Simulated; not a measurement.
# SnSe2: structure and electronic properties

This session takes SnSe2 and sets out to relax cell and atoms.

Method: DFT HSE06, scalar-relativistic, plane waves, PAW, in the unnamed code.

**Experimental background.**

From a printed reference work, data compilation, for a bulk crystal of SnSe2: lattice constant a 3.811 Å.

“Spacing Dependent and Doping Independent Superconductivity in Intercalated 1T Two Dimensional SnSe2”, 2019, arxiv:1903.08036 reports, for a powder of SnSe2: lattice constant c 6.137 Å.

How close the calculation comes is told below.

## 1. The starting structure

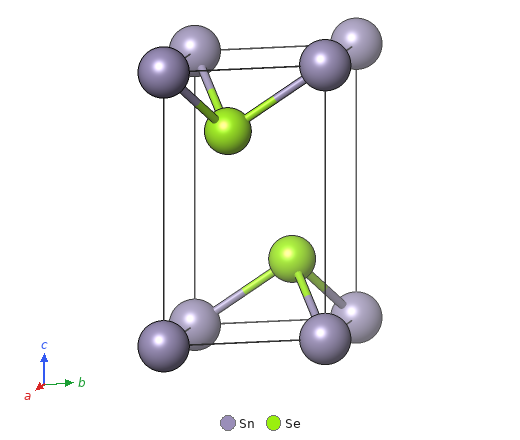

Start, viewed slightly off an axis; tin purple, selenium green. Atoms on the faces are drawn again on the opposite ones.

As a file:

```cif
data_structure
_symmetry_space_group_name_H-M 'P 1'
_symmetry_Int_Tables_number 1
_cell_length_a 3.8110
_cell_length_b 3.8110
_cell_length_c 6.1360
_cell_angle_alpha 90.000
_cell_angle_beta 90.000
_cell_angle_gamma 120.000
_cell_volume 77.18
loop_
_atom_site_label
_atom_site_type_symbol
_atom_site_fract_x
_atom_site_fract_y
_atom_site_fract_z
_atom_site_occupancy
Sn1 Sn 0.00000 0.00000 0.00000 1
Se1 Se 0.33333 0.66667 0.24900 1
Se2 Se 0.66667 0.33333 0.75100 1
```

Source of the structure: the Crystallography Open Database.

## 2. A first look at the start

input.yaml

```yaml
crystal:
  lattice:
    - [3.811, 0.0, 0.0]
    - [-1.9055, 3.3004228138, 0.0]
    - [0.0, 0.0, 6.136]
  atoms:
    - { symbol: Sn, position: [0.0, 0.0, 0.0] }
    - { symbol: Se, position: [0.3333333333, 0.6666666667, 0.249] }
    - { symbol: Se, position: [0.6666666667, 0.3333333333, 0.751] }
basis:
  ecutwfc: 420
kpoints:
  mp_grid: { grid: [6, 6, 4] }
hamiltonian:
  xc: hse06
scf:
  occupations: { method: gaussian, width: 0.1 }
output:
  forces: true
  stress: true
  eigenvalues: true
```

On the command line:

```bash
$ dft run input.yaml --threads 4 --pin off --max-ram 10240MiB --backend cpu --events-out ev --progress --plain --runs-dir out
```

Output:

```text
Warning: output.stress: scf.convergence.dr2_threshold = 1e-7 eV (the SCF's general default) is looser than the 3e-10 eV advised for a printed stress (1e-10 eV for each atom of the cell: 3). What an SCF threshold leaves in a stress goes as its square root, and in the free energy as the threshold itself, and one threshold admits the most on a small cell: of the crystals measured, under no hybrid functional and no lock of the moments, on runs that ended without the residual-converged pass, on stresses that held no estimate of that error, the worst erred by over 100 MPa in a component at 1e-7 eV an atom and by under 5 at 1e-10. Set scf.convergence.dr2_threshold to 3e-10 eV or tighter. The threshold is an SCF's pass mark: one that does not reach it within its budget of iterations ends unconverged, or closes short of it on a stop that the run arms, and scf.convergence.dr2_threshold's page says what that costs each kind of run
Warning: output.stress: scf.exx.energy_threshold = 1e-6 eV is looser than the 3e-8 eV advised for a stress under a hybrid functional (1e-8 eV for each atom of the cell: 3). Every SCF of the exchange loop can meet its threshold on dr2 while the loop round them stops early: no threshold on dr2 bounds what that leaves in the stress. Set scf.exx.energy_threshold to 3e-8 eV or tighter. The threshold is the loop's pass mark: a loop that does not reach it within its budget of cycles ends unconverged, and scf.exx.energy_threshold's page has the law
Warning: RAYON_NUM_THREADS=4 ignored (pool sized by the plan → 4); use --threads N
Engine: dft, x86_64-unknown-linux-gnu
Pseudopotentials: kind: paw
Pseudopotential: Sn, paw, valence charge 14, recommended cutoff 420 eV (normal), Sn.paw
Pseudopotential: Se, paw, valence charge 16, recommended cutoff 420 eV (normal), Se.paw
Functional definition: HSE06
  parameter a = 0.25
  parameter omega = 0.11/bohr
  exchange = pbe_x - a*pbe_x_sr(omega) + a*exact_x_sr(omega)
  correlation = pbe_c
Crystal: 3 atoms, lattice volume = 77.178 Å³
Basis set: ecut = 420 eV, 1485 PW (Γ), exchange–correlation on 54×54×90 points (8 copies of the dense FFT grid, shifted against one another)
Bands: 28, of which v1, the nominal top of the filled ones, is band 23 counted from 1 (22 counted from 0)
Symmetry: 12 space group operations
Space group: P-3m1 (ITA 164), of the structure as read, at distance tolerance 4.3e-5 Å
k-points: 24 of 144
Non-local potential: Sn, projectors of the file, l = 0: 2, l = 1: 2, l = 2: 2, l = 3: 2
Non-local potential: Se, projectors of the file, l = 0: 2, l = 1: 2, l = 2: 3, l = 3: 1
PAW form: soft (Blöchl's): semilocal exchange-correlation on the pseudo side does not see the compensation charge
PAW frozen core: Sn, regenerated for the run's functional, and the local potential with it (the file was generated under x = pbe(κ = 0.804, μ = 0.2195149727645171), c = pbe(β = 0.06672455060314922))
PAW frozen core: Se, regenerated for the run's functional, and the local potential with it (the file was generated under x = pbe(κ = 0.804, μ = 0.2195149727645171), c = pbe(β = 0.06672455060314922))
PAW one-centre angular grid: Sn, 590 points (default); XC on 64 Gauss nodes
PAW one-centre angular grid: Se, 590 points (default); XC on 64 Gauss nodes
Initial density: superposition of atomic densities (neutral atoms: chi_scale 0, normalization atom), corrected by the library's trained network
Initial wavefunctions: pseudopotential atomic-orbital guess
Functional: x = pbe(κ = 0.804, μ = 0.2195149727645171), c = pbe(β = 0.06672455060314922), warm-up for x = pbe(κ = 0.804, μ = 0.2195149727645171) + 0.25 (exact − pbe) at short range (hse, ω = 0.20786987370883472 Å⁻¹), c = pbe(β = 0.06672455060314922); HSE06 as pw.x's `hse` composes it (authors' and Libxc's form: `xc: wpbeh`)
SCF iter   1: F=—  HF=-16963.263991 eV  |F-HF|=—  |Δ(HF+E_count)|=         —  Δρ=1.55e-3  dr2=2.21e-3  ethr=1.77e-3  ⟨swp⟩=7.2  Hψ=2597  notcnv=0
preconditioner: auto → none  [insulator: Δε(μ)=0.839 eV  Ē_g=16.248 eV  σ=0.100 eV  W_gap=1.00  n_scr=22 (ndim 8)  ℏωp=21.6 eV  f_vac=0.080  D(μ)=0.00/eV (n_scr^D=0)]
SCF iter   2: F=—  HF=-16963.264835 eV  |F-HF|=—  |Δ(HF+E_count)|=   8.44e-4  Δρ=8.38e-4  dr2=9.41e-4  ethr=4.81e-6  ⟨swp⟩=4.5  Hψ=2146  notcnv=0
SCF iter   3: F=—  HF=-16963.264736 eV  |F-HF|=—  |Δ(HF+E_count)|=   9.84e-5  Δρ=4.67e-4  dr2=1.19e-4  ethr=2.05e-6  ⟨swp⟩=3.8  Hψ=1351  notcnv=0
SCF iter   4: F=-16963.264804 eV  HF=-16963.264796 eV  |F-HF|=8.32e-6  |Δ(HF+E_count)|=   5.94e-5  Δρ=1.82e-4  dr2=1.33e-5  ethr=2.60e-7  ⟨swp⟩=3.0  Hψ=1359  notcnv=0
SCF 1 stopped early in 4 iterations: F = -16963.264804 eV  dr2 = 1.33e-5
Initial density: handed on by an earlier stage of this run
Initial wavefunctions: those handed on with the density
Functional: x = pbe(κ = 0.804, μ = 0.2195149727645171) + 0.25 (exact − pbe) at short range (hse, ω = 0.20786987370883472 Å⁻¹), c = pbe(β = 0.06672455060314922); HSE06 as pw.x's `hse` composes it (authors' and Libxc's form: `xc: wpbeh`)
Exchange kernel: α = 0.2500, screened, ω = 0.2079 Å⁻¹, Wigner–Seitz truncation, v(0) = 1046.5929 eV·Å³, q-mesh 6×6×4, nearest image of the exchange supercell L = 22.87 Å, pair-density grid 18×18×27, without the augmentation charges, whose exchange is taken in its separable form by FFT convolution over the k-point mesh (sized by the pseudopotential files, 24×24×45 at the most), smooth part of the exact exchange by density-matrix convolution
Frozen-core exchange: fock
SCF iter   1: F=—  HF=-16970.463468 eV  |F-HF|=—  |Δ(HF+E_count)|=         —  Δρ=5.80e-3  dr2=2.24e-2  ethr=2.88e-7  ⟨swp⟩=8.6  Hψ=3614  notcnv=0
preconditioner: auto → none  [insulator: Δε(μ)=1.523 eV  Ē_g=11.465 eV  σ=0.100 eV  W_gap=1.00  n_scr=22 (ndim 8)  ℏωp=16.9 eV  f_vac=0.082  D(μ)=0.00/eV (n_scr^D=0)]
SCF iter   2: F=—  HF=-16970.451752 eV  |F-HF|=—  |Δ(HF+E_count)|=   1.17e-2  Δρ=2.99e-3  dr2=8.30e-3  ethr=2.88e-7  ⟨swp⟩=4.9  Hψ=2578  notcnv=0
SCF iter   3: F=—  HF=-16970.450492 eV  |F-HF|=—  |Δ(HF+E_count)|=   1.26e-3  Δρ=1.28e-3  dr2=2.94e-3  ethr=2.88e-7  ⟨swp⟩=5.0  Hψ=2609  notcnv=0
SCF iter   4: F=—  HF=-16970.461887 eV  |F-HF|=—  |Δ(HF+E_count)|=   1.14e-2  Δρ=1.12e-3  dr2=5.64e-4  ethr=2.88e-7  ⟨swp⟩=4.1  Hψ=2367  notcnv=0
SCF iter   5: F=—  HF=-16970.461751 eV  |F-HF|=—  |Δ(HF+E_count)|=   1.36e-4  Δρ=2.28e-4  dr2=4.58e-5  ethr=2.88e-7  ⟨swp⟩=3.5  Hψ=1715  notcnv=0
SCF iter   6: F=—  HF=-16970.461956 eV  |F-HF|=—  |Δ(HF+E_count)|=   2.05e-4  Δρ=1.16e-4  dr2=1.94e-5  ethr=5.18e-8  ⟨swp⟩=4.0  Hψ=2059  notcnv=0
iter 7 solved again at ethr=3.38e-10 eV; its pass at ethr=4.05e-8 eV (dr2=1.55e-7 eV) is discarded
SCF iter   7: F=-16970.461951 eV  HF=-16970.461951 eV  |F-HF|=7.87e-8  |Δ(HF+E_count)|=   5.10e-6  Δρ=1.63e-5  dr2=8.98e-7  ethr=3.38e-10  ⟨swp⟩=4.3  Hψ=3510  notcnv=0  defer=2
SCF 2 stopped early in 7 iterations: F = -16970.461951 eV  dr2 = 8.98e-7
  Residual-converged pass: ⟨swp⟩=2.8  Hψ=1327  notcnv=0  max |occ|·‖R‖ = 6.6e-6 eV (tolerance 6.7e-6 eV)  dr2=8.99e-7  dr2_onsite=3.42e-8  max |Δocc| = 4.7e-35
hybrid outer 1: dexx = +1.336e-2 eV, tail = 1.53e-4 eV
Exchange kernel: α = 0.2500, screened, ω = 0.2079 Å⁻¹, Wigner–Seitz truncation, v(0) = 1046.5929 eV·Å³, q-mesh 6×6×4, nearest image of the exchange supercell L = 22.87 Å, pair-density grid 18×18×27, without the augmentation charges, whose exchange is taken in its separable form by FFT convolution over the k-point mesh (sized by the pseudopotential files, 24×24×45 at the most), smooth part of the exact exchange by density-matrix convolution
Frozen-core exchange: fock
SCF iter   1: F=—  HF=-16970.462144 eV  |F-HF|=—  |Δ(HF+E_count)|=         —  Δρ=4.37e-5  dr2=8.10e-7  ethr=1.67e-6  ⟨swp⟩=2.8  Hψ=1364  notcnv=0
preconditioner: auto → none  [insulator: Δε(μ)=1.531 eV  Ē_g=11.463 eV  σ=0.100 eV  W_gap=1.00  n_scr=22 (ndim 8)  ℏωp=16.9 eV  f_vac=0.083  D(μ)=0.00/eV (n_scr^D=0)]
SCF iter   2: F=—  HF=-16970.462146 eV  |F-HF|=—  |Δ(HF+E_count)|=   2.56e-6  Δρ=2.73e-5  dr2=3.75e-7  ethr=1.58e-9  ⟨swp⟩=4.0  Hψ=2455  notcnv=0
SCF iter   3: F=—  HF=-16970.462146 eV  |F-HF|=—  |Δ(HF+E_count)|=   7.84e-8  Δρ=5.00e-6  dr2=1.01e-7  ethr=6.34e-10  ⟨swp⟩=3.1  Hψ=1505  notcnv=0
SCF iter   4: F=—  HF=-16970.462147 eV  |F-HF|=—  |Δ(HF+E_count)|=   7.28e-7  Δρ=5.29e-6  dr2=3.05e-8  ethr=3.60e-11  ⟨swp⟩=4.2  Hψ=2559  notcnv=0  defer=1
SCF iter   5: F=—  HF=-16970.462147 eV  |F-HF|=—  |Δ(HF+E_count)|=   9.63e-9  Δρ=2.27e-6  dr2=2.60e-9  ethr=3.60e-11  ⟨swp⟩=3.0  Hψ=1400  notcnv=0
SCF iter   6: F=-16970.462147 eV  HF=-16970.462147 eV  |F-HF|=7.17e-10  |Δ(HF+E_count)|=   7.47e-9  Δρ=7.36e-7  dr2=3.00e-10  ethr=3.59e-12  ⟨swp⟩=4.0  Hψ=1947  notcnv=0  defer=1
SCF 3 converged in 6 iterations: F = -16970.462147 eV  dr2 = 3.00e-10
  Residual-converged pass: ⟨swp⟩=2.8  Hψ=1243  notcnv=0  max |occ|·‖R‖ = 5.3e-7 eV (tolerance 5.4e-7 eV)  dr2=3.00e-10  dr2_onsite=1.50e-9  max |Δocc| = 1.1e-35
hybrid outer 2: dexx = +9.171e-7 eV, tail = 4.40e-8 eV, Δε = 3.58e-3 eV (about 1.42e-4 eV left of the loop's levels), ΔF = 1.17e-2 eV/Å (tail 2.08e-3)
Exchange kernel: α = 0.2500, screened, ω = 0.2079 Å⁻¹, Wigner–Seitz truncation, v(0) = 1046.5929 eV·Å³, q-mesh 6×6×4, nearest image of the exchange supercell L = 22.87 Å, pair-density grid 18×18×27, without the augmentation charges, whose exchange is taken in its separable form by FFT convolution over the k-point mesh (sized by the pseudopotential files, 24×24×45 at the most), smooth part of the exact exchange by density-matrix convolution
Frozen-core exchange: fock
SCF iter   1: F=—  HF=-16970.462147 eV  |F-HF|=—  |Δ(HF+E_count)|=         —  Δρ=1.31e-6  dr2=7.61e-10  ethr=4.78e-10  ⟨swp⟩=5.5  Hψ=1542  notcnv=0
preconditioner: auto → none  [insulator: Δε(μ)=1.531 eV  Ē_g=11.464 eV  σ=0.100 eV  W_gap=1.00  n_scr=22 (ndim 8)  ℏωp=16.9 eV  f_vac=0.083  D(μ)=0.00/eV (n_scr^D=0)]
SCF iter   2: F=-16970.462147 eV  HF=-16970.462147 eV  |F-HF|=7.28e-11  |Δ(HF+E_count)|=  1.46e-11  Δρ=5.07e-7  dr2=1.31e-10  ethr=1.55e-12  ⟨swp⟩=4.0  Hψ=2210  notcnv=0
SCF 4 converged in 2 iterations: F = -16970.462147 eV  dr2 = 1.31e-10
  Residual-converged pass: ⟨swp⟩=2.1  Hψ=1134  notcnv=0  max |occ|·‖R‖ = 8.1e-7 eV (tolerance 8.3e-7 eV)  dr2=1.31e-10  dr2_onsite=1.71e-10  max |Δocc| = 4.6e-37
hybrid outer 3: dexx = +4.588e-10 eV, tail = 6.16e-10 eV, Δε = 5.89e-5 eV (about 1.41e-5 eV left of the loop's levels), ΔF = 1.06e-4 eV/Å (tail 1.60e-4)
hybrid SCF converged: 3 outer / 15 inner (+4 warm-up), last move |dexx| = 4.59e-10 eV, tail = 6.16e-10 eV
Stability not checked: this state was not tested for a lower state beside it, because the functional holds exact exchange (a hybrid, or Hartree-Fock), whose exchange loop this test does not read (fock_operator; see scf.lower_state_search)
Free energy (F): -16970.462147 eV
Frozen-core exchange: fock
Harris-Foulkes:  -16970.462147 eV  (|F-HF|=7.28e-11)
Internal energy: -16970.462147 eV  (E = F + TS)
E sigma→0 (E₀):  -16970.462147 eV
Fermi energy:    8.305491 eV
--- Per-component energies (eV) ---
  E_band       = -984.118296
  E_kinetic    = 424.098734
  E_local      = -6097.564673  (includes V_loc(G=0)·N_el)
  E_nonlocal   = -1224.379483
  E_hartree    = 3128.274846
  E_xc         = -467.097720
  E_vxc        = -233.542003  (∫ρ·V_xc dr)
  E_exx        = -173.189756  (= α·E_x^exact, valence–valence)
  E_paw        = -7918.525159  (= ΣΔE_a)
  E_vpaw       = 237.099937  (= ΣTr[D̂ρ^β])
  E_aug_tail   = -0.001228  (compensation charges beyond the density's cutoff)
  E_ewald      = -4640.194622
  E_core_change = -1.883087  (= ΣΔE_core)
  E_smearing   = -0.000000  (= −TS)
  E_closure    = -0.000000  (closes the sum)
  Σ components = -16970.462147   (vs F -16970.462147, Δ=0.00e0)
--- Forces (eV/Å), atoms counted from 1 ---
  atom   1  Sn     0.00000000     0.00000000     0.00000000
  atom   2  Se     0.00000000     0.00000000     0.33082642
  atom   3  Se    -0.00000000    -0.00000000    -0.33082642
  max |Σ_I F_I| component: 5.24e-31 eV/Å
--- Stress (GPa, compression-positive) ---
        2.268322      -0.000000      -0.000000
       -0.000000       2.268322       0.000000
       -0.000000       0.000000       3.760082
  P = ⅓ Tr σ = 2.7656 GPa (27.656 kbar)
--- Band table (eV; the first three rows and the last of 24) ---
  k-point 0: bands = ["-42.9291", "-42.9291", "-42.9290", "-42.9290", "-42.8921", "-42.8921", "-42.8916", "-42.8916", "-42.8761", "-42.8759", "-15.7416", "-15.7416", "-15.6773", "-15.6636", "-15.6636", "-7.7298", "-5.7591", "1.0454", "6.8316", "6.8316", "7.1947", "7.1947", "7.5455", "9.4663", "11.3537", "13.1696", "13.1696", "16.7028"]
  k-point 1: bands = ["-42.9291", "-42.9291", "-42.9290", "-42.9290", "-42.8920", "-42.8920", "-42.8917", "-42.8917", "-42.8761", "-42.8759", "-15.7416", "-15.7416", "-15.6773", "-15.6636", "-15.6636", "-7.6430", "-5.9439", "1.5250", "6.3570", "6.7737", "6.7737", "7.2837", "7.2837", "10.3002", "11.3664", "13.0140", "13.0140", "16.9905"]
  k-point 2: bands = ["-42.9291", "-42.9291", "-42.9290", "-42.9290", "-42.8919", "-42.8919", "-42.8918", "-42.8918", "-42.8761", "-42.8760", "-15.7416", "-15.7416", "-15.6772", "-15.6636", "-15.6636", "-7.5382", "-6.1406", "2.1540", "5.3292", "6.7314", "6.7314", "7.3581", "7.3581", "10.8583", "11.3368", "12.8678", "12.8678", "16.7839"]
  k-point 23: bands = ["-42.9287", "-42.9287", "-42.9287", "-42.9287", "-42.8920", "-42.8920", "-42.8919", "-42.8919", "-42.8758", "-42.8758", "-15.7686", "-15.7686", "-15.6580", "-15.6580", "-15.6432", "-5.3507", "-5.3507", "-0.3931", "2.9878", "2.9878", "3.5356", "7.1721", "7.1721", "11.0042", "13.2475", "13.2475", "14.8691", "16.8559"]
```

Wall time 88 s (4 threads of Intel Xeon at 2.50GHz (Skylake/Cascade Lake), shared host); peak memory 2.2 GiB.

From the probe: pressure 2.8 GPa, largest force 0.33 eV/Å, gap on this mesh 1.53 eV.

(Continued in part 2 of 3.)
